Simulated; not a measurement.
# RbCl: geometry and frequencies at several levels

The task, for RbCl: geometry and frequencies at several levels.

Program: an electronic-structure code. Level of theory: the levels named in each step. These are calculated values, not measurements.

**Experimental background.**

These values come from reference works and describe the diatomic molecule in the gas phase. Microwave spectroscopy gives an equilibrium bond length $r_e = 2.7869\ \mathrm{\AA}$ [6]; a second compilation has the rounded figure $2.79\ \mathrm{\AA}$ [5]. The dipole moment is $10.48\ \mathrm{D}$ [5], against roughly $13\ \mathrm{D}$ for two unit point charges at this distance, the difference reflecting the mutual polarization of the ions. The electron affinity of the molecule is $0.544 \pm 0.01\ \mathrm{eV}$ [1].

For the $^{35}\mathrm{Cl}$ nucleus the quadrupole coupling is $0.774\ \mathrm{MHz}$ in magnitude [7], also compiled as $eqQ = 0.77\ \mathrm{MHz}$ [8]. This is tiny beside the coupling in a free chlorine atom, as befits a nearly closed-shell chloride ion.

The dissociation energy $D_e$ to the separated ions $\mathrm{Rb^+}$ and $\mathrm{Cl^-}$ is $4.917\ \mathrm{eV}$ [2]. Atomization to neutral Rb and Cl takes $100.5\ \mathrm{kcal/mol}$ [3], or about $4.4\ \mathrm{eV}$. The ionic limit lies higher by the ionization energy of Rb less the electron affinity of Cl, roughly $0.6\ \mathrm{eV}$, so the two energies are consistent. Both $r_e$ and $D_e$ refer to the minimum of the potential curve and can be compared with a static calculation without vibrational correction.

More doubtful is a bond dissociation energy of $444\ \mathrm{kJ/mol}$ [4], an older compiled value that lies above the usual figure of about $428\ \mathrm{kJ/mol}$.

Sources

[1] a printed reference work, on electron affinities of molecules and radicals
[2] a printed reference work, on ionic bond model for alkali halide molecules
[3] a printed reference work, on bond energies and atomization of binary compounds
[4] a printed reference work, on melting points, boiling points and bond dissociation energies
[5] a printed reference work, on dipole moments and bond data of small molecules
[6] a printed reference work, on gas-phase molecular structures of inorganic molecules
[7] a printed reference work, on nuclear quadrupole coupling in diatomic halides
[8] a printed reference work, on nuclear quadrupole coupling constants in molecules

The values used for the comparison:

From Liu, Meijer, Perez-Rios, Phys. Chem. Chem. Phys. 22 (2020) 24191, for the gas of ClRb: dipole moment 10.51 D.

The results are compared with them further down.

### 1 The system as given

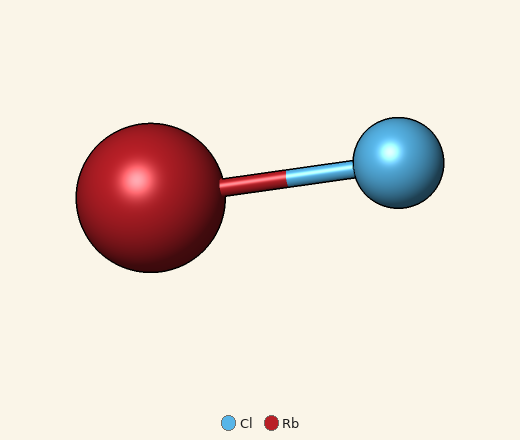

Start, viewed from a chosen angle; chlorine blue, rubidium red.

Coordinates:

```xyz
2

Cl    0.0000    0.0000    0.0000
Rb    0.0000    0.0000    2.7231
```

### 2 A rough first relaxation, PBE-D4/def2-SVP

Contents of input.yaml:

```yaml
crystal:
  periodic: [false, false, false]
  atoms:
    - { symbol: Cl, position_ang: [0.0, 0.0, 0.0] }
    - { symbol: Rb, position_ang: [0.0, 0.0, 2.72309] }
basis:
  gaussian: { orbitals: def2-SVP }
hamiltonian:
  xc: pbe
  dispersion: d4
relax:
  f_tol: 0.03
  max_steps: 200
```

The run is started by

```
$ dft run input.yaml --threads 1 --pin off --max-ram 2560MiB --backend cpu --events-out ev --progress --plain --runs-dir out
```

What it wrote, shortened:

```text
Warning: RAYON_NUM_THREADS=1 ignored (pool sized by the plan → 1); use --threads N
[...]
Functional definition: PBE
[...]
465 factors; their error is unknown
[...]
mean field -13171.12309665 eV, -484.0298460941 hartree, gradient 5.1e-6 eV, S^2 0.000000; 0 other end points of the search recorded, 0 dependent functions left out
[...]
reference -13171.12314948 eV, -484.0298480356 hartree; 13, 13 occupied and 29, 29 virtual orbitals, 465 factors
relax step   1: F+E_penalty+E_count = -13171.14560161 eV  Δ(F+E_penalty+E_count) = +0.000e0 eV  max|allowed force component| = 6.233e-1 eV/Å  Δτ_max = 0.0000 Å  (23 SCF iters, accepted)
[...]
relax step   2: F+E_penalty+E_count = -13171.17490181 eV  Δ(F+E_penalty+E_count) = -2.930e-2 eV  max|allowed force component| = 4.962e-2 eV/Å  Δτ_max = 0.0456 Å  (21 SCF iters, accepted)
[...]
relax step   3: F+E_penalty+E_count = -13171.17512853 eV  Δ(F+E_penalty+E_count) = -2.267e-4 eV  max|allowed force component| = 8.073e-3 eV/Å  Δτ_max = 0.0039 Å  (21 SCF iters, accepted)
465 factors; their error is unknown
[...]
mean field -13171.15274634 eV, -484.0309357001 hartree, gradient 2.7e-5 eV, S^2 0.000000; 1 other end points of the search recorded, 0 dependent functions left out
[...]
reference -13171.15280065 eV, -484.0309376960 hartree; 13, 13 occupied and 29, 29 virtual orbitals, 465 factors
Total energy: -13171.17518284 eV, -484.0317602262 hartree
Atom 0 at     0.000000    -0.000000    -0.049539 Å, force    -0.000000     0.000000    -0.008073 eV/Å
Atom 1 at    -0.000000     0.000000     2.772629 Å, force    -0.000000    -0.000000     0.008073 eV/Å
Dipole moment:     0.000000    -0.000000     2.057936 e Å
```

Run time: 1.3 s. Hardware: 1 thread of AMD EPYC 9R45 (Zen 5), shared host; peak memory 0.12 GiB.

The steps of the relaxation:

```
step  E - E(step 1) (eV)  largest force component (eV/Å)
   1              0.0000                          0.6233
   2             -0.0293                          0.0496
   3             -0.0295                          0.0081
```

Step 1 is the start.

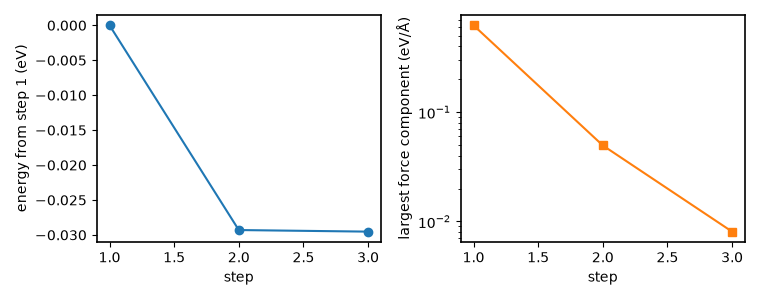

Energy and largest force along the relaxation.

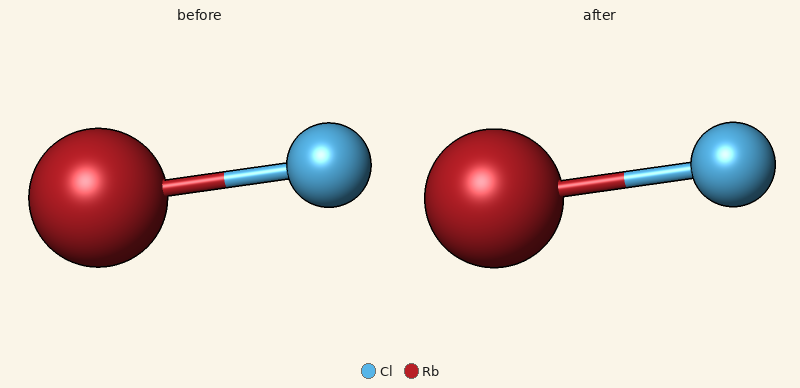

Before and after, at one scale.

Before: Bond lengths: Cl1–Rb2 2.723 Å.

After: Bond lengths: Cl1–Rb2 2.822 Å.

### 3 Relaxation, HF/def2-SVP

Contents of input.yaml:

```yaml
crystal:
  periodic: [false, false, false]
  atoms:
    - { symbol: Cl, position_ang: [0.0, 0.0, -0.04953882] }
    - { symbol: Rb, position_ang: [0.0, 0.0, 2.77262882] }
basis:
  gaussian: { orbitals: def2-SVP }
hamiltonian:
  xc: hf
relax:
  f_tol: 0.002
  max_steps: 150
```

The run is started by

```
$ dft run input.yaml --threads 1 --pin off --max-ram 2560MiB --backend cpu --events-out ev --progress --plain --runs-dir out
```

What it wrote, shortened:

```text
Warning: RAYON_NUM_THREADS=1 ignored (pool sized by the plan → 1); use --threads N
[...]
Functional definition: HF
[...]
424 factors; integrals over basis functions are off by at most 2.5e-4 eV
[...]
mean field -13149.50321450 eV, -483.2353300793 hartree, gradient 1.3e-5 eV, S^2 0.000000; 0 other end points of the search recorded, 0 dependent functions left out
[...]
reference -13149.50321450 eV, -483.2353300793 hartree; 13, 13 occupied and 29, 29 virtual orbitals, 424 factors
relax step   1: F+E_penalty+E_count = -13149.50321450 eV  Δ(F+E_penalty+E_count) = +0.000e0 eV  max|allowed force component| = 2.774e-1 eV/Å  Δτ_max = 0.0000 Å  (25 SCF iters, accepted)
[...]
relax step   3: F+E_penalty+E_count = -13149.50986416 eV  Δ(F+E_penalty+E_count) = -1.979e-4 eV  max|allowed force component| = 3.619e-3 eV/Å  Δτ_max = 0.0040 Å  (19 SCF iters, accepted)
[...]
relax step   4: F+E_penalty+E_count = -13149.50986542 eV  Δ(F+E_penalty+E_count) = -1.264e-6 eV  max|allowed force component| = 5.311e-5 eV/Å  Δτ_max = 0.0003 Å  (15 SCF iters, accepted)
424 factors; integrals over basis functions are off by at most 2.5e-4 eV
[...]
mean field -13149.50986542 eV, -483.2355744962 hartree, gradient 1.8e-5 eV, S^2 0.000000; 1 other end points of the search recorded, 0 dependent functions left out
[...]
reference -13149.50986542 eV, -483.2355744962 hartree; 13, 13 occupied and 29, 29 virtual orbitals, 424 factors
Total energy: -13149.50986542 eV, -483.2355744962 hartree
Atom 0 at     0.000000     0.000000    -0.074189 Å, force    -0.000000     0.000000    -0.000053 eV/Å
Atom 1 at    -0.000000    -0.000000     2.797279 Å, force     0.000000    -0.000000     0.000053 eV/Å
Dipole moment:    -0.000000    -0.000000     2.339633 e Å
```

Wall time 0.54 s (1 thread of AMD EPYC 9R45 (Zen 5), shared host); peak memory 0.098 GiB.

Step by step:

| step | energy from step 1 (eV) | largest force component (eV/Å) |
| --- | --- | --- |
| 1 | 0.0000 | 0.2774 |
| 2 | -0.0065 | 0.0458 |
| 3 | -0.0066 | 0.0036 |
| 4 | -0.0067 | 0.0001 |

Step 1 is the start.

Before: Bond lengths: Cl1–Rb2 2.822 Å.

After: Bond lengths: Cl1–Rb2 2.871 Å.

### 4 Frequencies, HF/def2-SVP

Contents of input.yaml:

```yaml
crystal:
  periodic: [false, false, false]
  atoms:
    - { symbol: Cl, position_ang: [0.0, 0.0, -0.07418915] }
    - { symbol: Rb, position_ang: [0.0, 0.0, 2.79727915] }
basis:
  gaussian: { orbitals: def2-SVP }
hamiltonian:
  xc: hf
phonons: {}
```

The run is started by

```
$ dft run input.yaml --threads 1 --pin off --max-ram 2560MiB --backend cpu --events-out ev --progress --plain --runs-dir out
```

What it wrote, shortened:

```text
Warning: RAYON_NUM_THREADS=1 ignored (pool sized by the plan → 1); use --threads N
[...]
Functional definition: HF
[...]
424 factors; integrals over basis functions are off by at most 2.5e-4 eV
[...]
mean field -13149.50986541 eV, -483.2355744959 hartree, gradient 1.4e-5 eV, S^2 0.000000; 0 other end points of the search recorded, 0 dependent functions left out
[...]
reference -13149.50986541 eV, -483.2355744959 hartree; 13, 13 occupied and 29, 29 virtual orbitals, 424 factors
[...]
424 factors; integrals over basis functions are off by at most 2.5e-4 eV
[...]
mean field -13149.50986541 eV, -483.2355744959 hartree, gradient 9.6e-7 eV, S^2 0.000000; 0 other end points of the search recorded, 0 dependent functions left out
[...]
reference -13149.50986541 eV, -483.2355744959 hartree; 13, 13 occupied and 29, 29 virtual orbitals, 424 factors
[...]
424 factors; integrals over basis functions are off by at most 2.5e-4 eV
[...]
424 factors; integrals over basis functions are off by at most 2.5e-4 eV
mean field -13149.50984936 eV, -483.2355739059 hartree, gradient 2.1e-6 eV, S^2 0.000000; 0 other end points of the search recorded, 0 dependent functions left out
[...]
reference -13149.50984936 eV, -483.2355739059 hartree; 13, 13 occupied and 29, 29 virtual orbitals, 424 factors
[...]
424 factors; integrals over basis functions are off by at most 2.5e-4 eV
mean field -13149.50984894 eV, -483.2355738906 hartree, gradient 2.2e-6 eV, S^2 0.000000; 0 other end points of the search recorded, 0 dependent functions left out
[...]
reference -13149.50984894 eV, -483.2355738906 hartree; 13, 13 occupied and 29, 29 virtual orbitals, 424 factors
Total energy: -13149.50986541 eV, -483.2355744959 hartree
Atom 0 at     0.000000     0.000000    -0.074189 Å, force    -0.000000    -0.000000    -0.000053 eV/Å
Atom 1 at     0.000000     0.000000     2.797279 Å, force     0.000000     0.000000     0.000053 eV/Å
Dipole moment:    -0.000000     0.000000     2.339634 e Å
Vibrations: 236.94 cm⁻¹, zero-point energy 0.014688 eV
```

Wall time 1.1 s (1 thread of AMD EPYC 9R45 (Zen 5), shared host); peak memory 0.098 GiB.

Harmonic frequencies (cm⁻¹; negative: imaginary): 237.

### 5 Relaxation, LDA/def2-SVP

Contents of input.yaml:

```yaml
crystal:
  periodic: [false, false, false]
  atoms:
    - { symbol: Cl, position_ang: [0.0, 0.0, -0.04953882] }
    - { symbol: Rb, position_ang: [0.0, 0.0, 2.77262882] }
basis:
  gaussian: { orbitals: def2-SVP }
hamiltonian:
  xc: lda
relax:
  f_tol: 0.002
  max_steps: 150
```

The run is started by

```
$ dft run input.yaml --threads 1 --pin off --max-ram 2560MiB --backend cpu --events-out ev --progress --plain --runs-dir out
```

What it wrote, shortened:

```text
Warning: RAYON_NUM_THREADS=1 ignored (pool sized by the plan → 1); use --threads N
[...]
Functional definition: SPW92
[...]
465 factors; their error is unknown
[...]
mean field -13133.11342290 eV, -482.6330163477 hartree, gradient 3.3e-5 eV, S^2 0.000000; 0 other end points of the search recorded, 0 dependent functions left out
[...]
reference -13133.11347597 eV, -482.6330182978 hartree; 13, 13 occupied and 29, 29 virtual orbitals, 465 factors
relax step   1: F+E_penalty+E_count = -13133.11342290 eV  Δ(F+E_penalty+E_count) = +0.000e0 eV  max|allowed force component| = 2.884e-1 eV/Å  Δτ_max = 0.0000 Å  (23 SCF iters, accepted)
[...]
relax step   3: F+E_penalty+E_count = -13133.12135496 eV  Δ(F+E_penalty+E_count) = -3.585e-4 eV  max|allowed force component| = 6.722e-3 eV/Å  Δτ_max = 0.0061 Å  (21 SCF iters, accepted)
[...]
relax step   4: F+E_penalty+E_count = -13133.12135854 eV  Δ(F+E_penalty+E_count) = -3.580e-6 eV  max|allowed force component| = 1.555e-3 eV/Å  Δτ_max = 0.0007 Å  (16 SCF iters, accepted)
465 factors; their error is unknown
mean field -13133.12135854 eV, -482.6333079770 hartree, gradient 6.7e-6 eV, S^2 0.000000; 1 other end points of the search recorded, 0 dependent functions left out
[...]
reference -13133.12141105 eV, -482.6333099065 hartree; 13, 13 occupied and 29, 29 virtual orbitals, 465 factors
Total energy: -13133.12141105 eV, -482.6333099065 hartree
Atom 0 at    -0.000000    -0.000000    -0.023021 Å, force    -0.000000     0.000000     0.001555 eV/Å
Atom 1 at     0.000000     0.000000     2.746111 Å, force     0.000000    -0.000000    -0.001555 eV/Å
Dipole moment:     0.000000    -0.000000     1.988210 e Å
```

It took 0.96 s on 1 thread of AMD EPYC 9R45 (Zen 5), shared host; peak memory 0.11 GiB.

Relaxation path:

| step | energy from step 1 (eV) | largest force component (eV/Å) |
| --- | --- | --- |
| 1 | 0.0000 | 0.2884 |
| 2 | -0.0076 | 0.0648 |
| 3 | -0.0079 | 0.0067 |
| 4 | -0.0079 | 0.0016 |

Step 1 is the start.

Before: Bond lengths: Cl1–Rb2 2.822 Å.

After: Bond lengths: Cl1–Rb2 2.769 Å.

### 6 Frequencies, LDA/def2-SVP

Contents of input.yaml:

```yaml
crystal:
  periodic: [false, false, false]
  atoms:
    - { symbol: Cl, position_ang: [0.0, 0.0, -0.02302079] }
    - { symbol: Rb, position_ang: [0.0, 0.0, 2.74611079] }
basis:
  gaussian: { orbitals: def2-SVP }
hamiltonian:
  xc: lda
phonons: {}
```

The run is started by

```
$ dft run input.yaml --threads 1 --pin off --max-ram 2560MiB --backend cpu --events-out ev --progress --plain --runs-dir out
```

What it wrote, shortened:

```text
Warning: RAYON_NUM_THREADS=1 ignored (pool sized by the plan → 1); use --threads N
[...]
Functional definition: SPW92
[...]
465 factors; their error is unknown
[...]
mean field -13133.12135854 eV, -482.6333079770 hartree, gradient 4.8e-5 eV, S^2 0.000000; 0 other end points of the search recorded, 0 dependent functions left out
[...]
reference -13133.12141105 eV, -482.6333099065 hartree; 13, 13 occupied and 29, 29 virtual orbitals, 465 factors
[...]
465 factors; their error is unknown
[...]
mean field -13133.12135854 eV, -482.6333079770 hartree, gradient 2.7e-7 eV, S^2 0.000000; 0 other end points of the search recorded, 0 dependent functions left out
[...]
reference -13133.12141104 eV, -482.6333099064 hartree; 13, 13 occupied and 29, 29 virtual orbitals, 465 factors
[...]
465 factors; their error is unknown
[...]
reference -13133.12141104 eV, -482.6333099064 hartree; 13, 13 occupied and 29, 29 virtual orbitals, 465 factors
[...]
465 factors; their error is unknown
mean field -13133.12133612 eV, -482.6333071529 hartree, gradient 7.1e-7 eV, S^2 0.000000; 0 other end points of the search recorded, 0 dependent functions left out
[...]
reference -13133.12138865 eV, -482.6333090834 hartree; 13, 13 occupied and 29, 29 virtual orbitals, 465 factors
[...]
465 factors; their error is unknown
[...]
mean field -13133.12134378 eV, -482.6333074346 hartree, gradient 1.1e-6 eV, S^2 0.000000; 0 other end points of the search recorded, 0 dependent functions left out
[...]
reference -13133.12139626 eV, -482.6333093630 hartree; 13, 13 occupied and 29, 29 virtual orbitals, 465 factors
Total energy: -13133.12141105 eV, -482.6333099065 hartree
Atom 0 at     0.000000     0.000000    -0.023021 Å, force     0.000000     0.000000     0.001554 eV/Å
Atom 1 at     0.000000     0.000000     2.746111 Å, force     0.000000    -0.000000    -0.001554 eV/Å
Dipole moment:     0.000000    -0.000000     1.988209 e Å
Vibrations: 254.11 cm⁻¹, zero-point energy 0.015753 eV
```

It took 1.9 s on 1 thread of AMD EPYC 9R45 (Zen 5), shared host; peak memory 0.12 GiB.

Harmonic frequencies (cm⁻¹; negative: imaginary): 254.

### 7 Relaxation, PBE-D4/def2-SVP

Contents of input.yaml:

```yaml
crystal:
  periodic: [false, false, false]
  atoms:
    - { symbol: Cl, position_ang: [0.0, 0.0, -0.04953882] }
    - { symbol: Rb, position_ang: [0.0, 0.0, 2.77262882] }
basis:
  gaussian: { orbitals: def2-SVP }
hamiltonian:
  xc: pbe
  dispersion: d4
relax:
  f_tol: 0.002
  max_steps: 150
```

The run is started by

```
$ dft run input.yaml --threads 1 --pin off --max-ram 2560MiB --backend cpu --events-out ev --progress --plain --runs-dir out
```

What it wrote, shortened:

```text
Warning: RAYON_NUM_THREADS=1 ignored (pool sized by the plan → 1); use --threads N
[...]
Functional definition: PBE
[...]
465 factors; their error is unknown
[...]
mean field -13171.15274634 eV, -484.0309357001 hartree, gradient 8.0e-6 eV, S^2 0.000000; 0 other end points of the search recorded, 0 dependent functions left out
[...]
reference -13171.15280065 eV, -484.0309376960 hartree; 13, 13 occupied and 29, 29 virtual orbitals, 465 factors
relax step   1: F+E_penalty+E_count = -13171.17512853 eV  Δ(F+E_penalty+E_count) = +0.000e0 eV  max|allowed force component| = 8.073e-3 eV/Å  Δτ_max = 0.0000 Å  (23 SCF iters, accepted)
[...]
relax step   2: F+E_penalty+E_count = -13171.17513445 eV  Δ(F+E_penalty+E_count) = -5.917e-6 eV  max|allowed force component| = 1.951e-3 eV/Å  Δτ_max = 0.0006 Å  (17 SCF iters, accepted)
465 factors; their error is unknown
[...]
mean field -13171.15275372 eV, -484.0309359714 hartree, gradient 5.5e-6 eV, S^2 0.000000; 1 other end points of the search recorded, 0 dependent functions left out
[...]
reference -13171.15280805 eV, -484.0309379679 hartree; 13, 13 occupied and 29, 29 virtual orbitals, 465 factors
Total energy: -13171.17518877 eV, -484.0317604442 hartree
Atom 0 at     0.000000     0.000000    -0.050129 Å, force    -0.000000     0.000000    -0.001951 eV/Å
Atom 1 at    -0.000000    -0.000000     2.773219 Å, force     0.000000     0.000000     0.001951 eV/Å
Dipole moment:    -0.000000    -0.000000     2.058917 e Å
```

It took 0.89 s on 1 thread of AMD EPYC 9R45 (Zen 5), shared host; peak memory 0.12 GiB.

Relaxation path:

```
step  energy from step 1 (eV)  largest force component (eV/Å)
   1                   0.0000                          0.0081
   2                   0.0000                          0.0020
```

Step 1 is the start.

Before: Bond lengths: Cl1–Rb2 2.822 Å.

After: Bond lengths: Cl1–Rb2 2.823 Å.

### 8 Frequencies, PBE-D4/def2-SVP

Contents of input.yaml:

```yaml
crystal:
  periodic: [false, false, false]
  atoms:
    - { symbol: Cl, position_ang: [0.0, 0.0, -0.05012937] }
    - { symbol: Rb, position_ang: [0.0, 0.0, 2.77321937] }
basis:
  gaussian: { orbitals: def2-SVP }
hamiltonian:
  xc: pbe
  dispersion: d4
phonons: {}
```

The run is started by

```
$ dft run input.yaml --threads 1 --pin off --max-ram 2560MiB --backend cpu --events-out ev --progress --plain --runs-dir out
```

What it wrote, shortened:

```text
Warning: RAYON_NUM_THREADS=1 ignored (pool sized by the plan → 1); use --threads N
[...]
Functional definition: PBE
[...]
465 factors; their error is unknown
[...]
mean field -13171.15275372 eV, -484.0309359714 hartree, gradient 8.0e-6 eV, S^2 0.000000; 0 other end points of the search recorded, 0 dependent functions left out
[...]
reference -13171.15280805 eV, -484.0309379679 hartree; 13, 13 occupied and 29, 29 virtual orbitals, 465 factors
[...]
465 factors; their error is unknown
[...]
mean field -13171.15275373 eV, -484.0309359715 hartree, gradient 2.0e-7 eV, S^2 0.000000; 0 other end points of the search recorded, 0 dependent functions left out
[...]
reference -13171.15280806 eV, -484.0309379680 hartree; 13, 13 occupied and 29, 29 virtual orbitals, 465 factors
[...]
465 factors; their error is unknown
[...]
reference -13171.15280806 eV, -484.0309379680 hartree; 13, 13 occupied and 29, 29 virtual orbitals, 465 factors
[...]
465 factors; their error is unknown
mean field -13171.15274558 eV, -484.0309356720 hartree, gradient 5.5e-7 eV, S^2 0.000000; 0 other end points of the search recorded, 0 dependent functions left out
[...]
reference -13171.15279994 eV, -484.0309376698 hartree; 13, 13 occupied and 29, 29 virtual orbitals, 465 factors
[...]
465 factors; their error is unknown
[...]
mean field -13171.15272954 eV, -484.0309350827 hartree, gradient 9.7e-7 eV, S^2 0.000000; 0 other end points of the search recorded, 0 dependent functions left out
[...]
reference -13171.15278383 eV, -484.0309370779 hartree; 13, 13 occupied and 29, 29 virtual orbitals, 465 factors
Total energy: -13171.17518877 eV, -484.0317604442 hartree
Atom 0 at     0.000000     0.000000    -0.050129 Å, force    -0.000000     0.000000    -0.001950 eV/Å
Atom 1 at     0.000000     0.000000     2.773219 Å, force     0.000000     0.000000     0.001950 eV/Å
Dipole moment:     0.000000     0.000000     2.058917 e Å
Vibrations: 237.02 cm⁻¹, zero-point energy 0.014694 eV
```

Run time: 2.7 s. Hardware: 1 thread of AMD EPYC 9R45 (Zen 5), shared host; peak memory 0.12 GiB.

Harmonic frequencies (cm⁻¹; negative: imaginary): 237.

### 9 Geometries side by side

| level | Cl1–Rb2 (Å) | rotational constants (MHz) | dipole (D) | highest frequency (cm⁻¹) | CPU time |
| --- | --- | --- | --- | --- | --- |
| HF/def2-SVP | 2.8715 | 2474.6 | 11.24 | 237 | 0.52 s |
| LDA/def2-SVP | 2.7691 | 2660.9 | 9.55 | 254 | 0.95 s |
| PBE-D4/def2-SVP | 2.8233 | 2559.7 | 9.89 | 237 | 0.87 s |

Constants are for the commonest isotopes at the equilibrium geometry; times are CPU times of the relaxations.

### 10 Outcome

| quantity | value |
| --- | --- |
| Cl1–Rb2 at PBE-D4/def2-SVP | 2.823 Å |
| frequencies at PBE-D4/def2-SVP | 237 cm⁻¹ |

What this shows: The Cl–Rb distance spreads over 0.102 Å, from LDA/def2-SVP (shortest) to HF/def2-SVP. A measured dipole moment of ClRb is 10.51 D (Liu, Meijer, Perez-Rios, Phys. Chem. Chem. Phys. 22 (2020) 24191); the calculated 9.89 D misses it by -5.9 %. That is PBE-D4/def2-SVP. No mode is imaginary, so the geometry is a minimum. Heavy atoms carry effective core potentials in def2 sets, and spin-orbit coupling is left out.
